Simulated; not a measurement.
# Ge: a tetragonal deformation path, part 2 of 2

Aim: for Ge, look for other minima along a tetragonal path.

DFT PBE, scalar-relativistic, plane waves, PAW. The steps go on from the part before.

## (11) Point ρ = 1.100

input.yaml

```yaml
crystal:
  lattice:
    - [0.0, 2.7904584509, 3.069504296]
    - [2.7904584509, 0.0, 3.069504296]
    - [2.7904584509, 2.7904584509, 0.0]
  atoms:
    - { symbol: Ge, position: [0.5, 0.5, 0.5] }
    - { symbol: Ge, position: [0.75, 0.75, 0.75] }
basis:
  ecutwfc: 420
kpoints:
  mp_grid: { grid: [20, 20, 20] }
hamiltonian:
  xc: pbe
scf:
  occupations: { method: gaussian, width: 0.15 }
output:
  forces: true
  stress: true
  eigenvalues: true
```

Launch:

```
dft run input.yaml --threads 1 --pin off --max-ram 2560MiB --backend cpu --events-out ev --progress --plain --runs-dir out
```

Log, cut to the lines that bear on the results:

```text
Warning: RAYON_NUM_THREADS=1 ignored (pool sized by the plan → 1); use --threads N
[...]
Pseudopotentials: kind: paw
Pseudopotential: Ge, paw, valence charge 14, recommended cutoff 420 eV (normal), Ge.paw
Functional definition: PBE
[...]
Crystal: 2 atoms, lattice volume = 47.802 Å³
Basis set: ecut = 420 eV, 935 PW (Γ), exchange–correlation on 60×60×54 points (8 copies of the dense FFT grid, shifted against one another)
Bands: 18, of which v1, the nominal top of the filled ones, is band 14 counted from 1 (13 counted from 0)
Symmetry: 16 space group operations
Space group: I41/amd (ITA 141), of the structure as read, at distance tolerance 3.6e-5 Å
k-points: 641 of 8000
[...]
SCF iter   1: F=—  HF=-8589.902773 eV  |F-HF|=—  |Δ(HF+E_count)|=         —  Δρ=1.28e-3  dr2=7.78e-4  ethr=1.77e-3  ⟨swp⟩=5.2  Hψ=52940  notcnv=0
[...]
SCF iter   7: F=-8589.902410 eV  HF=-8589.902410 eV  |F-HF|=5.86e-8  |Δ(HF+E_count)|=   2.77e-8  Δρ=1.15e-5  dr2=2.62e-8  ethr=3.57e-10  ⟨swp⟩=5.0  Hψ=45276  notcnv=0
[...]
SCF converged after 7 iterations
Free energy (F): -8589.902410 eV
[...]
E sigma→0 (E₀):  -8589.901888 eV
Entropy (-TS):   -0.001044 eV (-0.522 meV/atom)
Fermi energy:    7.970554 eV
[...]
--- Forces (eV/Å), atoms counted from 1 ---
  atom   1  Ge     0.00000000    -0.00000000     0.00000000
  atom   2  Ge     0.00000000    -0.00000000     0.00000000
[...]
--- Stress (GPa, compression-positive) ---
        2.470962       0.000000       0.000000
        0.000000       2.470962       0.000000
        0.000000       0.000000      -4.739489
  P = ⅓ Tr σ = 0.0675 GPa (0.675 kbar)
--- Band table (eV; the first three rows and the last of 641) ---
  k-point 0: bands = ["-16.8578", "-16.8578", "-16.8409", "-16.8227", "-16.8187", "-16.6642", "-16.6448", "-16.6302", "-16.6302", "-16.6234", "-4.4794", "7.3313", "7.3587", "8.1446", "8.1446", "10.2964", "10.2964", "10.7481"]
[...]
```

Run time: 31 s. Hardware: 1 thread of Arm Neoverse V1, shared host; peak memory 0.66 GiB.

## (12) ρ = 0.650

Changes to input.yaml since step 11:

```diff
@@ -2,5 +2,5 @@
   lattice:
-    - [0.0, 2.7904584509, 3.069504296]
-    - [2.7904584509, 0.0, 3.069504296]
-    - [2.7904584509, 2.7904584509, 0.0]
+    - [0.0, 3.3253344881, 2.1614674172]
+    - [3.3253344881, 0.0, 2.1614674172]
+    - [3.3253344881, 3.3253344881, 0.0]
   atoms:
```

Launch:

```
dft run input.yaml --threads 1 --pin off --max-ram 2560MiB --backend cpu --events-out ev --progress --plain --runs-dir out
```

Log, cut to the lines that bear on the results:

```text
Warning: RAYON_NUM_THREADS=1 ignored (pool sized by the plan → 1); use --threads N
[...]
[... 3 set-up lines as earlier in the session ...]
[...]
Crystal: 2 atoms, lattice volume = 47.802 Å³
Basis set: ecut = 420 eV, 919 PW (Γ), exchange–correlation on 54×54×64 points (8 copies of the dense FFT grid, shifted against one another)
Bands: 18, of which v1, the nominal top of the filled ones, is band 14 counted from 1 (13 counted from 0)
[... 2 set-up lines as earlier in the session ...]
k-points: 641 of 8000
[...]
SCF iter   1: F=—  HF=-8589.418323 eV  |F-HF|=—  |Δ(HF+E_count)|=         —  Δρ=8.10e-4  dr2=1.54e-4  ethr=1.77e-3  ⟨swp⟩=5.3  Hψ=52282  notcnv=0
[...]
SCF iter   6: F=-8589.418063 eV  HF=-8589.418063 eV  |F-HF|=6.07e-9  |Δ(HF+E_count)|=   1.88e-7  Δρ=1.37e-5  dr2=4.68e-8  ethr=3.57e-10  ⟨swp⟩=5.0  Hψ=44710  notcnv=0
[...]
SCF converged after 6 iterations
Free energy (F): -8589.418063 eV
[...]
E sigma→0 (E₀):  -8589.414326 eV
Entropy (-TS):   -0.007475 eV (-3.738 meV/atom)
Fermi energy:    7.613441 eV
[...]
--- Forces (eV/Å), atoms counted from 1 ---
  atom   1  Ge     0.00000000    -0.00000000     0.00000000
  atom   2  Ge     0.00000000    -0.00000000     0.00000000
[...]
--- Stress (GPa, compression-positive) ---
       -4.988215       0.000000       0.000000
        0.000000      -4.988215       0.000000
        0.000000       0.000000       2.150776
  P = ⅓ Tr σ = -2.6086 GPa (-26.086 kbar)
--- Band table (eV; the first three rows and the last of 641) ---
  k-point 0: bands = ["-16.9337", "-16.8708", "-16.8618", "-16.8618", "-16.8487", "-16.8008", "-16.7836", "-16.7836", "-16.6892", "-16.6502", "-4.2068", "6.3719", "7.1873", "7.1873", "9.5580", "10.0796", "12.0963", "12.0963"]
[...]
```

Wall time 30 s (1 thread of Arm Neoverse V1, shared host); peak memory 0.66 GiB.

## (13) ρ = 1.500

Changes to input.yaml since step 12:

```diff
@@ -2,5 +2,5 @@
   lattice:
-    - [0.0, 3.3253344881, 2.1614674172]
-    - [3.3253344881, 0.0, 2.1614674172]
-    - [3.3253344881, 3.3253344881, 0.0]
+    - [0.0, 2.5163789047, 3.7745683571]
+    - [2.5163789047, 0.0, 3.7745683571]
+    - [2.5163789047, 2.5163789047, 0.0]
   atoms:
@@ -20 +20,5 @@
   eigenvalues: true
+  write_density: true
+  write_potential: true
+  elf: true
+  volumetric_format: npy
```

Launch:

```
dft run input.yaml --threads 1 --pin off --max-ram 2560MiB --backend cpu --events-out ev --progress --plain --runs-dir out
```

Log, cut to the lines that bear on the results:

```text
[...]
SCF converged after 6 iterations
Free energy (F): -8589.081010 eV
[...]
E sigma→0 (E₀):  -8589.071716 eV
Entropy (-TS):   -0.018588 eV (-9.294 meV/atom)
Fermi energy:    7.935531 eV
[...]
--- Forces (eV/Å), atoms counted from 1 ---
  atom   1  Ge    -0.00000000     0.00000000     0.00000000
  atom   2  Ge     0.00000000    -0.00000000     0.00000000
[...]
--- Stress (GPa, compression-positive) ---
        3.087512       0.000000       0.000000
        0.000000       3.087512       0.000000
        0.000000       0.000000      -5.537232
  P = ⅓ Tr σ = 0.2126 GPa (2.126 kbar)
--- Band table (eV; the first three rows and the last of 641) ---
  k-point 0: bands = ["-16.8898", "-16.8898", "-16.8660", "-16.8541", "-16.8483", "-16.8062", "-16.7664", "-16.7374", "-16.7175", "-16.7175", "-4.2690", "5.3198", "5.3714", "9.4668", "9.4668", "10.6214", "10.6214", "12.2820"]
[...]
```

Wall time 44 s (1 thread of Arm Neoverse V1, shared host); peak memory 0.65 GiB.

Axes a, b and c in the maps are those of this run's conventional cell (a, b, c = 3.559, 3.559, 7.549 Å).

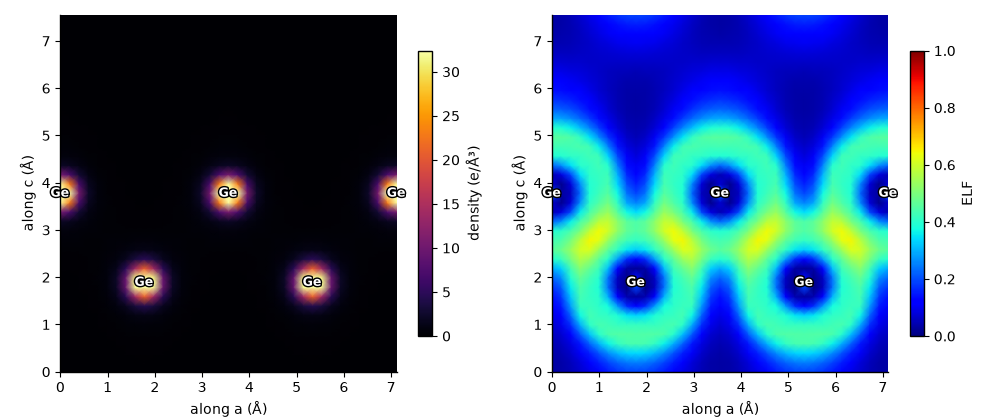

Density (left) and ELF (right) in a lattice plane of the grid's cell (edges 3.56 and 7.55 Å, at 0.000 of the third edge), which holds Ge. Only atoms in the plane are labelled; the density scale stops at 32.40 e/Å³. Both are smooth fields of the valence electrons: close to the nuclei they are not physical.

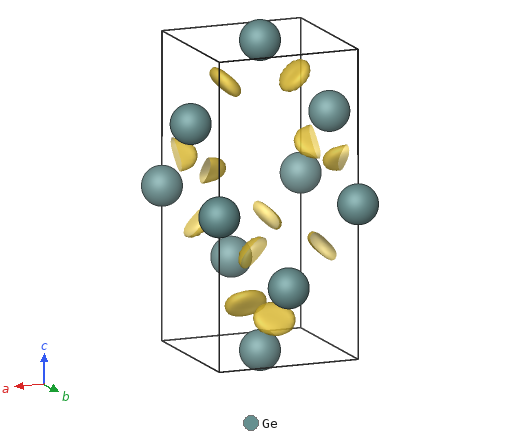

Surface of ELF = 0.59, drawn in one cell.

The highest ELF values outside the cores: 0.65 on the Ge–Ge line, 1.3 Å from Ge.

## (14) ρ = 0.960

input.yaml

```yaml
crystal:
  lattice:
    - [0.0, 2.9199990563, 2.8031990941]
    - [2.9199990563, 0.0, 2.8031990941]
    - [2.9199990563, 2.9199990563, 0.0]
  atoms:
    - { symbol: Ge, position: [0.5, 0.5, 0.5] }
    - { symbol: Ge, position: [0.75, 0.75, 0.75] }
basis:
  ecutwfc: 420
kpoints:
  mp_grid: { grid: [20, 20, 20] }
hamiltonian:
  xc: pbe
scf:
  occupations: { method: gaussian, width: 0.15 }
output:
  forces: true
  stress: true
  eigenvalues: true
```

Launch:

```
dft run input.yaml --threads 1 --pin off --max-ram 2560MiB --backend cpu --events-out ev --progress --plain --runs-dir out
```

Log, cut to the lines that bear on the results:

```text
[...]
SCF converged after 7 iterations
Free energy (F): -8589.958008 eV
[...]
E sigma→0 (E₀):  -8589.957695 eV
Entropy (-TS):   -0.000628 eV (-0.314 meV/atom)
Fermi energy:    7.914059 eV
[...]
--- Forces (eV/Å), atoms counted from 1 ---
  atom   1  Ge     0.00000000     0.00000000     0.00000000
  atom   2  Ge     0.00000000     0.00000000     0.00000000
[...]
--- Stress (GPa, compression-positive) ---
       -0.836717       0.000000       0.000000
        0.000000      -0.836717       0.000000
        0.000000       0.000000       1.706700
  P = ⅓ Tr σ = 0.0111 GPa (0.111 kbar)
--- Band table (eV; the first three rows and the last of 641) ---
  k-point 0: bands = ["-16.8612", "-16.8530", "-16.8530", "-16.8253", "-16.8230", "-16.6463", "-16.6463", "-16.6383", "-16.6304", "-16.6270", "-4.4936", "7.4061", "7.7786", "7.7786", "8.0702", "10.2762", "10.4749", "10.4749"]
[...]
```

Wall time 34 s (1 thread of Arm Neoverse V1, shared host); peak memory 0.66 GiB.

## (15) At ρ = 1.050

Changes to input.yaml since step 14:

```diff
@@ -2,5 +2,5 @@
   lattice:
-    - [0.0, 2.9199990563, 2.8031990941]
-    - [2.9199990563, 0.0, 2.8031990941]
-    - [2.9199990563, 2.9199990563, 0.0]
+    - [0.0, 2.8340664078, 2.9757697282]
+    - [2.8340664078, 0.0, 2.9757697282]
+    - [2.8340664078, 2.8340664078, 0.0]
   atoms:
```

Launch:

```
dft run input.yaml --threads 1 --pin off --max-ram 2560MiB --backend cpu --events-out ev --progress --plain --runs-dir out
```

Log, cut to the lines that bear on the results:

```text
[...]
SCF converged after 7 iterations
Free energy (F): -8589.951908 eV
[...]
E sigma→0 (E₀):  -8589.951586 eV
Entropy (-TS):   -0.000644 eV (-0.322 meV/atom)
Fermi energy:    7.927559 eV
[...]
--- Forces (eV/Å), atoms counted from 1 ---
  atom   1  Ge     0.00000000    -0.00000000     0.00000000
  atom   2  Ge     0.00000000    -0.00000000     0.00000000
[...]
--- Stress (GPa, compression-positive) ---
        1.195213       0.000000       0.000000
        0.000000       1.195213       0.000000
        0.000000       0.000000      -2.324781
  P = ⅓ Tr σ = 0.0219 GPa (0.219 kbar)
--- Band table (eV; the first three rows and the last of 641) ---
  k-point 0: bands = ["-16.8583", "-16.8583", "-16.8492", "-16.8249", "-16.8225", "-16.6530", "-16.6387", "-16.6349", "-16.6349", "-16.6267", "-4.4922", "7.3978", "7.6207", "8.0044", "8.0044", "10.3344", "10.3344", "10.5682"]
[...]
```

Run time: 34 s. Hardware: 1 thread of Arm Neoverse V1, shared host; peak memory 0.66 GiB.

## (16) All points together

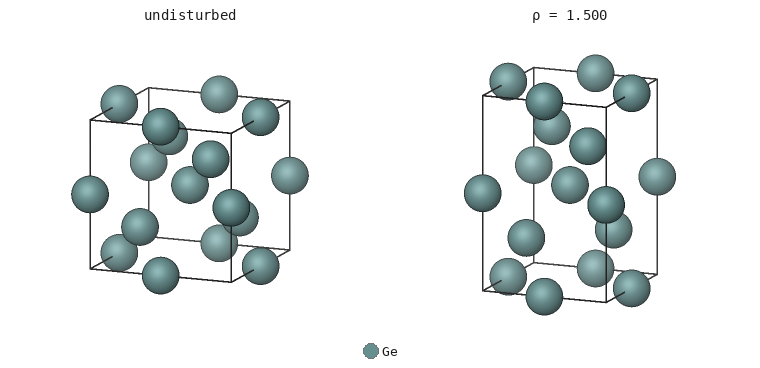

The undisturbed cell and the costliest point of the scan, at one scale, with neighbouring cells.

The scan, with free energies counted from the undisturbed cell:

```
    ρ  ΔE (meV/atom)  pressure (GPa)  space group
0.650          275.3            -2.6     I4_1/amd
0.707          212.6            -1.7     I4_1/amd
0.780          135.2            -0.7     I4_1/amd
0.850           69.3            -0.2     I4_1/amd
0.920           20.9             0.0     I4_1/amd
0.960            5.3             0.0     I4_1/amd
1.000            0.0             0.0        Fd-3m
1.050            8.4             0.0     I4_1/amd
1.100           33.1             0.1     I4_1/amd
1.200          124.4             0.4     I4_1/amd
1.300          249.0             0.7     I4_1/amd
1.414          378.1             0.6     I4_1/amd
1.500          443.8             0.2     I4_1/amd
```

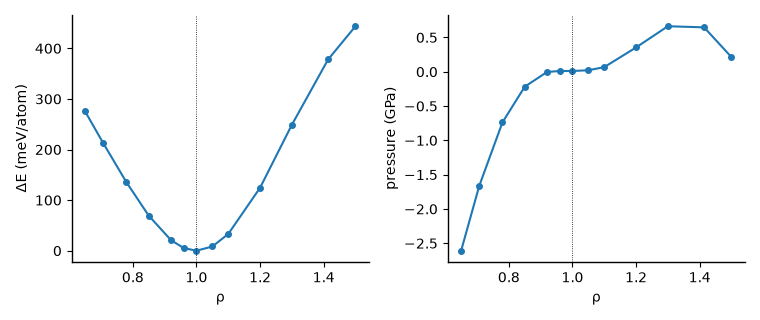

ΔE and pressure along the scan.

## (17) Results

The summary covers parts 1 to 2.

| quantity | value |
| --- | --- |
| highest point | 443.8 meV/atom at ρ = 1.500 |

No sampled point lies below the undisturbed cell. No further minimum shows among the sampled points.
